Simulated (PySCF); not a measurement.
**boron trifluoride (BF3): electronic excitations and core binding energies**

Wanted: the electronic excitations and core binding energies of boron trifluoride (BF3) (`FB(F)F`), by calculation.

Programs: PySCF 2.14.0, with density-fitted response routines of our own. Each step states its level of theory. These are calculated values for one molecule in the gas phase, unless marked as measured. Atoms count from 0, in the outputs and in this text.

**Experimental background.**

Boron trifluoride is a planar molecule of $D_{3h}$ symmetry. A compiled B–F distance, obtained from electron diffraction and infrared data, is $1.313$ Å [8].

Compiled vibrational fundamentals for the isotopologue $^{10}$BF$_3$ are $888\ \mathrm{cm^{-1}}$ for $\nu_1$ ($A_1'$), $718\ \mathrm{cm^{-1}}$ for $\nu_2$ ($A_2''$), $1505\ \mathrm{cm^{-1}}$ for $\nu_3$ ($E'$) and $482\ \mathrm{cm^{-1}}$ for $\nu_4$ ($E'$) [6]. In absolute terms the boron mass matters most for $\nu_3$, which lies some $50\ \mathrm{cm^{-1}}$ lower in the more abundant $^{11}$BF$_3$, whereas $\nu_1$ leaves the boron atom at rest and is almost unaffected. Compared with a static calculation, vibrational averaging lengthens the bond by a few thousandths of an ångström, and anharmonicity places the fundamentals about 1–2 % below the harmonic wavenumbers.

The compiled enthalpy of formation of the gas from the elements is $-271.082\ \mathrm{kcal\,mol^{-1}}$ at 0 K [1] and $-1135.95 \pm 0.8\ \mathrm{kJ\,mol^{-1}}$ at 298.15 K [2]. The standard molar entropy of the gas at 298.15 K is given as $254.12\ \mathrm{J\,mol^{-1}\,K^{-1}}$ [5].

Compiled ionisation energies from ultraviolet photoelectron spectroscopy cover four bands. The first, assigned to $1a_2'$, has an adiabatic energy of $15.57 \pm 0.02$ eV and a vertical energy of $15.95 \pm 0.02$ eV [4]. In the same order, the values are $16.30 \pm 0.01$ and $16.67 \pm 0.01$ eV for $1e''$, $16.92 \pm 0.01$ and $17.14 \pm 0.01$ eV for $3e'$, and $18.98 \pm 0.01$ and $19.13 \pm 0.02$ eV for $1a_2''$ [4]. The assignment of the first three bands is disputed: another study gives them to $3e'$, $1a_2'$ and $1e''$, in that order [4]. The gap between adiabatic and vertical energies narrows from $0.38$ eV in the first band to $0.15$ eV in the last.

Vacuum-ultraviolet absorption was measured with synchrotron radiation on gas enriched in $^{10}$B, at pressures up to 101 kPa; the uncertainty of $\pm 0.25$ nm on each peak reflects the spectrometer resolution [3]. The absorption in this range is very weak. Peaks occur at $137.88$, $139.41$ and $140.76$ nm in one band, and at $154.56$, $157.37$ and $159.95$ nm in a second [3]. A third band has peaks at $193.97$, $195.59$, $197.04$, $198.62$, $200.16$, $201.70$ and $203.37$ nm, tentatively read as a vibrational series of a transition that changes the molecular symmetry [3]. Neighbouring peaks in this band are about $0.05$ eV apart; if the reading is right, they mark vibronic levels, and no single one gives the vertical excitation energy. At shorter wavelengths, earlier work quoted in the same paper found its longest-wavelength distinctive feature at 95 nm, with a peak cross section of 45 Mb [3].

The compiled average dipole polarizability of the ground state is $3.31 \times 10^{-24}\ \mathrm{cm^3}$ [7]. This is well above the usual electronic polarizability, about $2.4 \times 10^{-24}\ \mathrm{cm^3}$, and is unsuited to comparison with a purely electronic result.

Compiled nuclear magnetic resonance data give a $^{19}$F shift of $-131$ ppm relative to CFCl$_3$, a $^{11}$B shift of $10$ ppm relative to Et$_2$O·BF$_3$, and a one-bond $^{11}$B–$^{19}$F coupling of $15$ Hz [9].

Sources

[1] a printed reference work, on thermochemical data of barium, beryllium, bismuth, boron compounds
[2] a printed reference work, on standard thermochemical values of elements and compounds
[3] "High-resolution, vacuum-ultraviolet absorption spectrum of boron trifluoride" (2014, arXiv:1410.4737)
[4] a printed reference work, on ultraviolet photoelectron ionization energies of small molecules
[5] a printed reference work, on thermodynamic functions of common elements and compounds
[6] a printed reference work, on vibrational frequencies of planar XY3 molecules and ions
[7] a printed reference work, on average electric dipole polarizabilities of molecules
[8] a printed reference work, on gas-phase structures of small inorganic molecules
[9] a printed reference work, on NMR chemical shifts and coupling constants of heteronuclei

This is context; the session makes no direct comparison.

## (1) Starting geometry

4 atoms, charge 0, multiplicity 1; geometry from: GFN2-xTB.

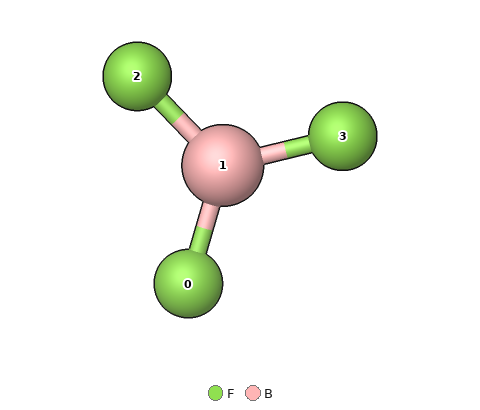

The starting geometry (fluorine green, boron pink), atoms numbered.

## (2) Excited states and response: PBE0/def2-SVPD

What the job is given:

```
{"job": {"kind": "uv", "xc": "PBE0", "basis": "def2-SVPD", "nstates": 8, "ntriplets": 3}, "charge": 0, "multiplicity": 1}
F     -1.105591    -0.560885     0.700206
B      0.002599     0.001294     0.316704
F      1.144974    -0.474101     0.716906
F     -0.031747     1.038466    -0.467115
```

Method: TDDFT PBE0/def2-SVPD, vertical, gas phase, core orbitals frozen in the response.

The log of the run:

```text
coarse grid: 4344 points
cycle   1  E = -323.9014931475  dE =  4.798e-01  |g| = 6.454e-01  |ddm| = 2.634e+00
cycle   2  E = -323.8539014847  dE =  4.759e-02  |g| = 8.671e-01  |ddm| = 1.094e+00
cycle   3  E = -323.9705389385  dE = -1.166e-01  |g| = 1.953e-02  |ddm| = 5.831e-01
cycle   4  E = -323.9705982105  dE = -5.927e-05  |g| = 4.801e-03  |ddm| = 3.352e-02
cycle   5  E = -323.9706026106  dE = -4.400e-06  |g| = 3.021e-04  |ddm| = 7.234e-03
final grid: 46024 points
cycle   6  E = -324.0112879060  dE = -4.958e-05  |g| = 1.081e-03  |ddm| = 3.324e-02
cycle   7  E = -324.0112880637  dE = -1.577e-07  |g| = 6.125e-04  |ddm| = 2.993e-03
cycle   8  E = -324.0112881017  dE = -3.792e-08  |g| = 4.021e-04  |ddm| = 8.292e-04
cycle   9  E = -324.0112881265  dE = -2.487e-08  |g| = 4.726e-05  |ddm| = 2.810e-04
cycle  10  E = -324.0112881269  dE = -3.733e-10  |g| = 1.569e-05  |ddm| = 7.798e-05
converged SCF energy = -324.0112881269

Static polarisability (au): isotropic 15.517, principal 13.115 16.717 16.719

Singlet excitations
state   eV       nm        f      main configurations
  1  10.8699    114.1   0.00000   H->L+1 0.99
  2  10.9280    113.5   0.00000   H->L 0.99
  3  11.8134    105.0   0.00000   H-1->L 0.98
  4  11.8139    104.9   0.00000   H-2->L 0.98
  5  12.0259    103.1   0.00000   H-3->L+1 0.99
  6  12.0265    103.1   0.00000   H-4->L+1 0.99
  7  12.1250    102.3   0.04061   H-3->L 0.91
  8  12.1255    102.3   0.04057   H-4->L 0.91

Triplet excitations (Tamm-Dancoff, eV): 10.6040 10.7519 11.1621
```

Run time: 2.9 s. Hardware: 1 thread, shared host.

Frontier orbitals and where they lie:

```csv
orbital,eV,atoms
HOMO−3,-13.57,"F3 44 %, F2 30 %, F0 17 %"
HOMO−2,-13.30,"F3 52 %, F2 41 %, B1 7 %"
HOMO−1,-13.30,"F0 61 %, F2 22 %, F3 10 %"
HOMO,-12.38,"F0 33 %, F2 33 %, F3 33 %"
LUMO,0.04,"B1 76 %, F3 8 %, F2 8 %"
LUMO+1,0.81,"B1 43 %, F3 19 %, F2 19 %"
LUMO+2,2.76,"F2 41 %, F3 36 %, F0 16 %"
```

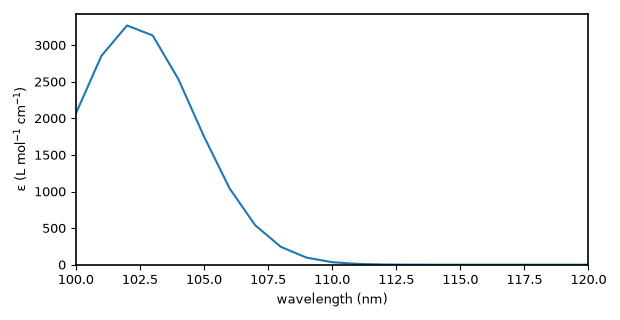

Absorption spectrum: each of the 8 states is a Gaussian band of 0.4 eV half-width at 1/e. Beyond the last state computed it falls off for lack of states.

Further results of this job:

```csv
property,computed
dipole moment (D),0.00
polarisability (Å³),2.30
HOMO–LUMO gap (eV),12.43
−ε(HOMO) (eV),12.38
```

## (3) Core-electron binding energies: SCAN, X2C

What the job is given:

```
{"job": {"kind": "xps"}, "charge": 0, "multiplicity": 1}
F     -1.105591    -0.560885     0.700206
B      0.002599     0.001294     0.316704
F      1.144974    -0.474101     0.716906
F     -0.031747     1.038466    -0.467115
```

Level: delta-SCF UKS SCAN, pcX-2 on the ionised atom, pcseg-1 elsewhere, spin-free X2C.

The log of the run:

```text
ground state, core basis on atom 0 (F), 87 functions
  cycle   1  E = -324.66501610  |g| = 7.63e-01
  cycle   2  E = -324.53410943  |g| = 1.24e+00
  cycle   3  E = -324.74797964  |g| = 3.99e-02
  cycle   4  E = -324.74801349  |g| = 3.59e-02
  cycle   5  E = -324.74819227  |g| = 2.27e-03
  cycle   6  E = -324.74819342  |g| = 3.33e-04
  E(ground) = -324.73562184 Eh
hole in F 1s of atom 0
  cycle   1  E = -298.35399968  |g| = 2.57e+00
  cycle   2  E = -298.37459180  |g| = 2.07e+00
  cycle   3  E = -299.15848156  |g| = 4.24e-01
  cycle   4  E = -299.16972016  |g| = 3.52e-01
  cycle   5  E = -299.20828928  |g| = 2.23e-02
  cycle   6  E = -299.20844740  |g| = 5.91e-03
  cycle   7  E = -299.20846010  |g| = 1.02e-03
  cycle   8  E = -299.20846051  |g| = 8.16e-04
  cycle   9  E = -299.20846026  |g| = 3.02e-04
  E(ion) = -299.20404816 Eh   <S^2> = 0.7561   hole on atom = 1.000   binding energy = 694.750 eV
ground state, core basis on atom 1 (B), 87 functions
  cycle   1  E = -324.70912965  |g| = 1.19e-01
  cycle   2  E = -324.70626150  |g| = 1.78e-01
  cycle   3  E = -324.71102026  |g| = 1.15e-02
  cycle   4  E = -324.71102680  |g| = 9.82e-03
  cycle   5  E = -324.71104112  |g| = 1.48e-03
  cycle   6  E = -324.71104158  |g| = 1.19e-04
  E(ground) = -324.69809826 Eh
hole in B 1s of atom 1
  cycle   1  E = -316.94207676  |g| = 1.16e+00
  cycle   2  E = -316.54521382  |g| = 1.49e+00
  cycle   3  E = -317.17993920  |g| = 5.37e-01
  cycle   4  E = -317.27028413  |g| = 1.01e-01
  cycle   5  E = -317.27311034  |g| = 1.78e-02
  cycle   6  E = -317.27317375  |g| = 4.75e-03
  cycle   7  E = -317.27316574  |g| = 7.00e-03
  cycle   8  E = -317.27318190  |g| = 7.14e-04
  cycle   9  E = -317.27318281  |g| = 1.91e-04
  E(ion) = -317.26511398 Eh   <S^2> = 0.7643   hole on atom = 1.000   binding energy = 202.262 eV
```

Wall time 2.5 s (1 thread, shared host).

The holes in one table. −ε is the ground-state orbital energy:

```csv
hole,stands for,environment,ΔSCF (eV),−ε (eV),⟨S²⟩
F1s on F0,"F0, F2, F3",fluorine bonded to B,694.75,667.8,0.756
B1s on B1,B1,boron bonded to 3 F,202.26,184.5,0.764
```

Each hole run stands for the others of its class of like atoms.

## (4) Results

```
                                quantity                         value
         lowest singlet (PBE0/def2-SVPD)  10.87 eV (114 nm), f = 0.000
brightest single state of those computed  state 7, 12.12 eV, f = 0.041
                          lowest triplet                      10.60 eV
        F1s binding energies, SCAN/pcX-2                  F0 694.75 eV
        B1s binding energies, SCAN/pcX-2                  B1 202.26 eV
```

The first singlet state (HOMO→LUMO+1 0.99) lies at 10.87 eV and is dark; of the 8 states computed, the strongest absorption comes from states 7 to 8 together at 12.12 eV (the last computed, so partners may be missing). The lowest triplet lies 0.27 eV below the lowest singlet (triplets in Tamm-Dancoff, singlets in full TDDFT).
